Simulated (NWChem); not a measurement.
**One shape, several levels: LiH (SMILES [LiH])**

Aim: a comparison of 6 runs (HF/def2-SVP, PBE0/def2-SVP, B3LYP/6-31G*, PBE0/def2-TZVP, B3LYP/cc-pVTZ, r2SCAN/cc-pVTZ) of LiH. 

The calculation is run with NWChem 7.3.0.

1 further run of the same task is left out (set aside as unsound or not needed).

**Experimental background.**

Lithium hydride, LiH, free molecule: measured properties

For the X ¹Σ⁺ ground state, reference works give an equilibrium bond length of 1.596 Å [7], with 1.59535 Å [9] and 1.60 Å [10] as further compiled values. The harmonic wavenumber ω_e is 1405.6 cm⁻¹ [7] or 1405.7 cm⁻¹ [6], and the rotational constant B_e is 7.514 cm⁻¹ [7]. Taken with the bond length, this B_e fits ⁷LiH. A rotational constant given simply as B, 7.51 cm⁻¹ [8], matches B_e and not the slightly smaller constant of the vibrational ground level.

The compiled dipole moments are 5.884 D [11], 5.88 D [10] and −5.882 D [12]. The last follows a convention in which a positive sign would put the negative charge on lithium [12], so its minus sign means Li⁺H⁻.

Three lines of the A ¹Σ⁺ – X ¹Σ⁺ system of ⁷LiH were measured by laser-induced fluorescence in a cold supersonic beam, with lithium supplied by laser ablation [5]. From v″ = 0 to v′ = 3, R(0) lies at 805798.1 GHz and R(1) at 805702.4 GHz; from v″ = 1 to v′ = 6, R(0) lies at 797837.6 GHz [5]. The wavemeter's absolute accuracy was ±0.6 GHz, and the frequencies agree with earlier tabulated ones or, for untabulated lines, with values from Dunham coefficients [5]. Each is a transition between single rovibrational levels, to be compared with a calculated level difference and not with a vertical excitation energy.

The compiled energy for dissociation into gaseous atoms is 56 kcal/mol at 0 K [3], and the bond enthalpy at 298 K is 56.91 ± 0.01 kcal/mol [1]. The zero-point energy, about 2 kcal/mol, has to be added to the 0 K value before it is compared with a calculated well depth. The standard enthalpy of formation of the gas is 139.2 kJ/mol [15], which is consistent with the 298 K bond enthalpy.

The compiled electron affinity is 0.342 ± 0.012 eV [4]. Two further compiled values belong to the deuterated molecule, LiD: a first ionization energy of 7.7 ± 0.1 eV [13], and a quadrupole coupling eqQ at the deuteron of 0.033 ± 0.001 MHz, from molecular beam resonance [14]. The isotope shift of the ionization energy is well below the quoted uncertainty.

One compiled dissociation energy, 2.43 eV, is labelled as a room-temperature value [2]. The label is doubtful, since the figure matches the 0 K energy and falls below the 298 K enthalpy.

Sources

[1] a printed reference work, on ionic radii and diatomic bond strengths tables
[2] a printed reference work, on covalent bonding in s-state diatomic molecules
[3] a printed reference work, on heats of formation and dissociation energies
[4] a printed reference work, on electron affinities of molecules and radicals
[5] "A supersonic beam of cold lithium hydride molecules" (2006, arXiv:physics/0612163)
[6] a printed reference work, on ab initio calculations of small molecule properties
[7] a printed reference work, on spectroscopic constants of diatomic molecules
[8] a printed reference work, on rotational energy levels and spectroscopy of linear molecules
[9] a printed reference work, on spectroscopic constants of diatomic molecules
[10] a printed reference work, on bond lengths and dipole moments of small molecules
[11] a printed reference work, on electric dipole moments of small molecules
[12] a printed reference work, on semiempirical orbital calculations compared with observed diatomic molecules
[13] a printed reference work, on gas-phase ionization energies and ion formation enthalpies
[14] a printed reference work, on hyperfine interactions from molecular beam resonance spectroscopy
[15] a printed reference work, on thermodynamic formation data for lead, lithium, magnesium compounds

The runs below aren't set against these values.

### 1 The system as given

LiH has 2 atoms, charge 0, and is taken as a singlet. As SMILES, `[LiH]`. Geometry: the measured bond length.

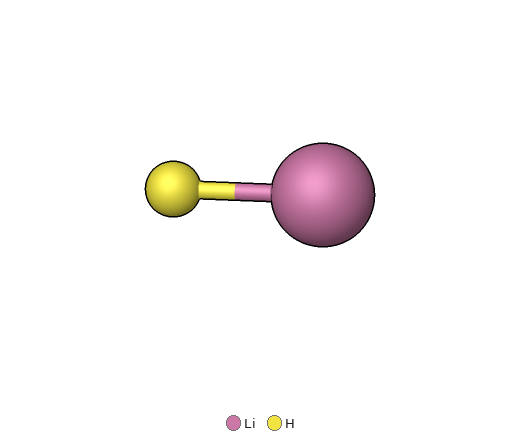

The structure, seen from a chosen angle (lithium pink, hydrogen yellow).

### 2 Energy and gradient at HF/def2-SVP (run 1)

Contents of hli.nw:

```
start hli
memory total 2200 mb

geometry noautosym nocenter noautoz
 Li    0.000000    0.000000    0.000000
 H     0.000000    0.000000    1.595700
end

basis spherical bse
 * library def2-SVP
end

scf
 thresh 1e-08
 maxiter 80
end

task scf gradient
```

Launch:

```bash
nwchem hli.nw > hli.out
```

The program printed:

```text
[...]
  functions       =    14
[...]
  wavefunction    = RHF
[...]
         Total SCF energy =     -7.978664418180
      One-electron energy =    -12.464461142552
      Two-electron energy =      3.490915639583
 Nuclear repulsion energy =      0.994881084790
        Time for solution =      0.1s
[...]
                         RHF ENERGY GRADIENTS
    atom               coordinates                        gradient
                 x          y          z           x          y          z
   1 Li      0.000000   0.000000   0.000000   -0.000000   0.000000   0.001415
   2 H       0.000000   0.000000   3.015436    0.000000  -0.000000  -0.001415
[...]
```

Run time: 1.1 s. Hardware: 1 thread of Intel Xeon Platinum 8259CL at 2.50GHz (Skylake/Cascade Lake), shared host; peak memory 0.099 GiB.

### 3 Energy and gradient at PBE0/def2-SVP (run 2)

Contents of hli.nw:

```
start hli
memory total 2200 mb
charge 0

geometry noautosym nocenter noautoz
 Li       0.000000       0.000000       0.000000
 H        0.000000       0.000000       1.595700
end

basis spherical bse
 * library def2-SVP
end

dft
 xc pbe0
 grid xfine
 convergence energy 1e-08
 maxiter 100
 mulliken
 print medium
end

task dft gradient
```

Launch:

```bash
nwchem hli.nw > hli.out
```

The program printed:

```text
[...]
          Wavefunction type:  closed shell.
          No. of atoms     :     2
          No. of electrons :     4
[...]
          Charge           :     0
          Spin multiplicity:     1
[...]
          AO basis - number of functions:    14
[...]
              XC Information
              --------------
                         PBE0 Method XC Functional
                     Hartree-Fock (Exact) Exchange  0.250
          PerdewBurkeErnzerhof Exchange Functional  0.750
            Perdew 1991 LDA Correlation Functional  1.000 local
           PerdewBurkeErnz. Correlation Functional  1.000 non-local
[...]
 d= 0,ls=0.0,diis     1     -8.0362959902 -9.03D+00  2.54D-02  2.65D-02     0.3
[...]
 d= 0,ls=0.0,diis     7     -8.0438090934 -1.77D-11  1.28D-07  2.39D-13     1.0
         Total DFT energy =       -8.043809093389
      One electron energy =      -12.458711620987
           Coulomb energy =        5.625046517190
    Exchange-Corr. energy =       -2.205025074383
 Nuclear repulsion energy =        0.994881084790
[...]
      Total Density - Mulliken Population Analysis
     ---------------------------------------------
    Atom       Charge   Shell Charges
 -----------   ------   -------------------------------------------------------
    1 Li   3     2.67   1.99  0.42  0.03  0.08  0.15
    2 H    1     1.33   0.67  0.66  0.00
[...]
  wavefunction    = closed shell
                         DFT ENERGY GRADIENTS
    atom               coordinates                        gradient
                 x          y          z           x          y          z
   1 Li      0.000000   0.000000   0.000000    0.000000  -0.000000   0.000240
   2 H       0.000000   0.000000   3.015436   -0.000000   0.000000  -0.000240
[...]
```

Wall time 1.7 s (1 thread of Intel Xeon Platinum 8259CL at 2.50GHz (Skylake/Cascade Lake), shared host); peak memory 0.11 GiB.

Runs 3 to 5 aren't shown in full; the table further down has their settings and results.

### 4 Energy and gradient at r2SCAN/cc-pVTZ (run 6)

Contents of run.py:

```python
from ase import Atoms
from ase.calculators.nwchem import NWChem

atoms = Atoms(['Li', 'H'], positions=[
    [0.000000, 0.000000, 0.000000],
    [0.000000, 0.000000, 1.595700],
])

calc = NWChem(
    label='a',
    theory='dft',
    memory='2200 mb',
    basis='cc-pVTZ',
    basispar='spherical bse',
    dft={'xc': 'r2scan', 'mult': '1', 'grid': 'xfine', 'convergence': 'energy 1e-08', 'iterations': '100', 'mulliken': None},
)
atoms.calc = calc

forces = atoms.get_forces()
print(f"energy = {atoms.get_potential_energy():.6f} eV")
print("forces (eV/A):")
for s, f in zip(atoms.symbols, forces):
    print(f"{s:2s} {f[0]:10.5f} {f[1]:10.5f} {f[2]:10.5f}")
print("dipole (e A):", atoms.get_dipole_moment().round(4))
```

Launch:

```bash
export ASE_NWCHEM_COMMAND="nwchem PREFIX.nwi > PREFIX.nwo"
python run.py
```

The program printed:

```text
energy = -219.520316 eV
forces (eV/A):
Li   -0.00000   -0.00000   -0.05471
H     0.00000    0.00000    0.05471
dipole (e A): [-0.     -0.     -1.2129]
```

The calculator wrote a.nwi:

```
title "a"

permanent_dir a

scratch_dir a

start a

geometry units angstrom nocenter noautosym noautoz
  Li 0.0000000000000000e+00 0.0000000000000000e+00 0.0000000000000000e+00
  H  0.0000000000000000e+00 0.0000000000000000e+00 1.5956999999999999e+00
end

memory 2200 mb

basis spherical bse noprint
   * library cc-pVTZ
end

dft
  xc r2scan
  mult 1
  grid xfine
  convergence energy 1e-08
  iterations 100
  mulliken
end

task dft gradient
```

a.nwo:

```text
Northwest Computational Chemistry Package (NWChem) 7.3.0
             --------------------------------------------------------

           Job information
           ---------------

    nwchem branch   = 7.3.0
    use scalapack   = T
    input           = a.nwi
    prefix          = a.
    data base       = a/a.db
    status          = startup
    nproc           =        1

           Memory information
           ------------------

[... 5 lines left out ...]
    hardfail = no
[... 71 lines left out ...]
  convergence criterion.
[... 38 lines left out ...]
          Spatial weights used:  Erf1
[... 32 lines left out ...]
 1-e energy   =     -12.125597
[... 51 lines left out ...]
           Coulomb energy =        5.622118204939
[... 380 lines left out ...]
          Convergence on density requested:  1.00D-05
[... 24 lines left out ...]
          total energy or number of iterations.
[... 33 lines left out ...]
                 ----------------------------------------
                 |  Time  |  1-e(secs)   |  2-e(secs)   |
                 ----------------------------------------
                 |  CPU   |       0.00   |       0.49   |
                 ----------------------------------------
                 |  WALL  |       0.00   |       0.49   |
                 ----------------------------------------

 Task  times  cpu:        5.4s     wall:        5.4s
 Total times  cpu:        5.5s     wall:        5.5s
```

Wall time 6.9 s (1 thread of Intel Xeon Platinum 8259CL at 2.50GHz (Skylake/Cascade Lake), shared host); peak memory 0.11 GiB.

### 5 The series

```tsv
run	level	iteration cap	module	energy (Eh)	dipole moment (D)	HOMO energy (eV)	LUMO energy (eV)	wall time
1	HF/def2-SVP	80	scf	-7.978664	5.93	-8.10	0.39	1.1 s
2	PBE0/def2-SVP	100	dft	-8.043809	5.62	-5.35	-0.88	1.7 s
3	B3LYP/6-31G* (Cartesian functions)	100	dft	-8.081844	5.59	-5.34	-1.23	2.3 s
4	PBE0/def2-TZVP	100	dft	-8.050560	5.78	-5.47	-1.02	1.8 s
5	B3LYP/cc-pVTZ	100	dft	-8.087142	5.70	-5.31	-1.37	5.1 s
6	r2SCAN/cc-pVTZ	100	dft	-8.067223	5.83	-4.49	-0.47	6.9 s
```

### 6 Summary of results

| quantity | value |
| --- | --- |
| run 6: total energy | -8.06722 Eh |
| run 6: dipole moment | 5.83 D |
| run 6: HOMO energy | -4.49 eV |
| run 6: LUMO energy | -0.47 eV |
| run 6: HOMO–LUMO gap | 4.03 eV |
| run 6: largest force on an atom | 0.055 eV/Å |

What this shows: The dipole moment (its size) runs from 5.59 D (B3LYP/6-31G*) to 5.93 D (HF/def2-SVP). The two ends differ in method and basis. The HOMO–LUMO gap runs from 3.94 eV (B3LYP/cc-pVTZ) to 8.50 eV (HF/def2-SVP). Totals of different functionals can't be ranked against each other. All runs together took 19 s, the longest 6.9 s.
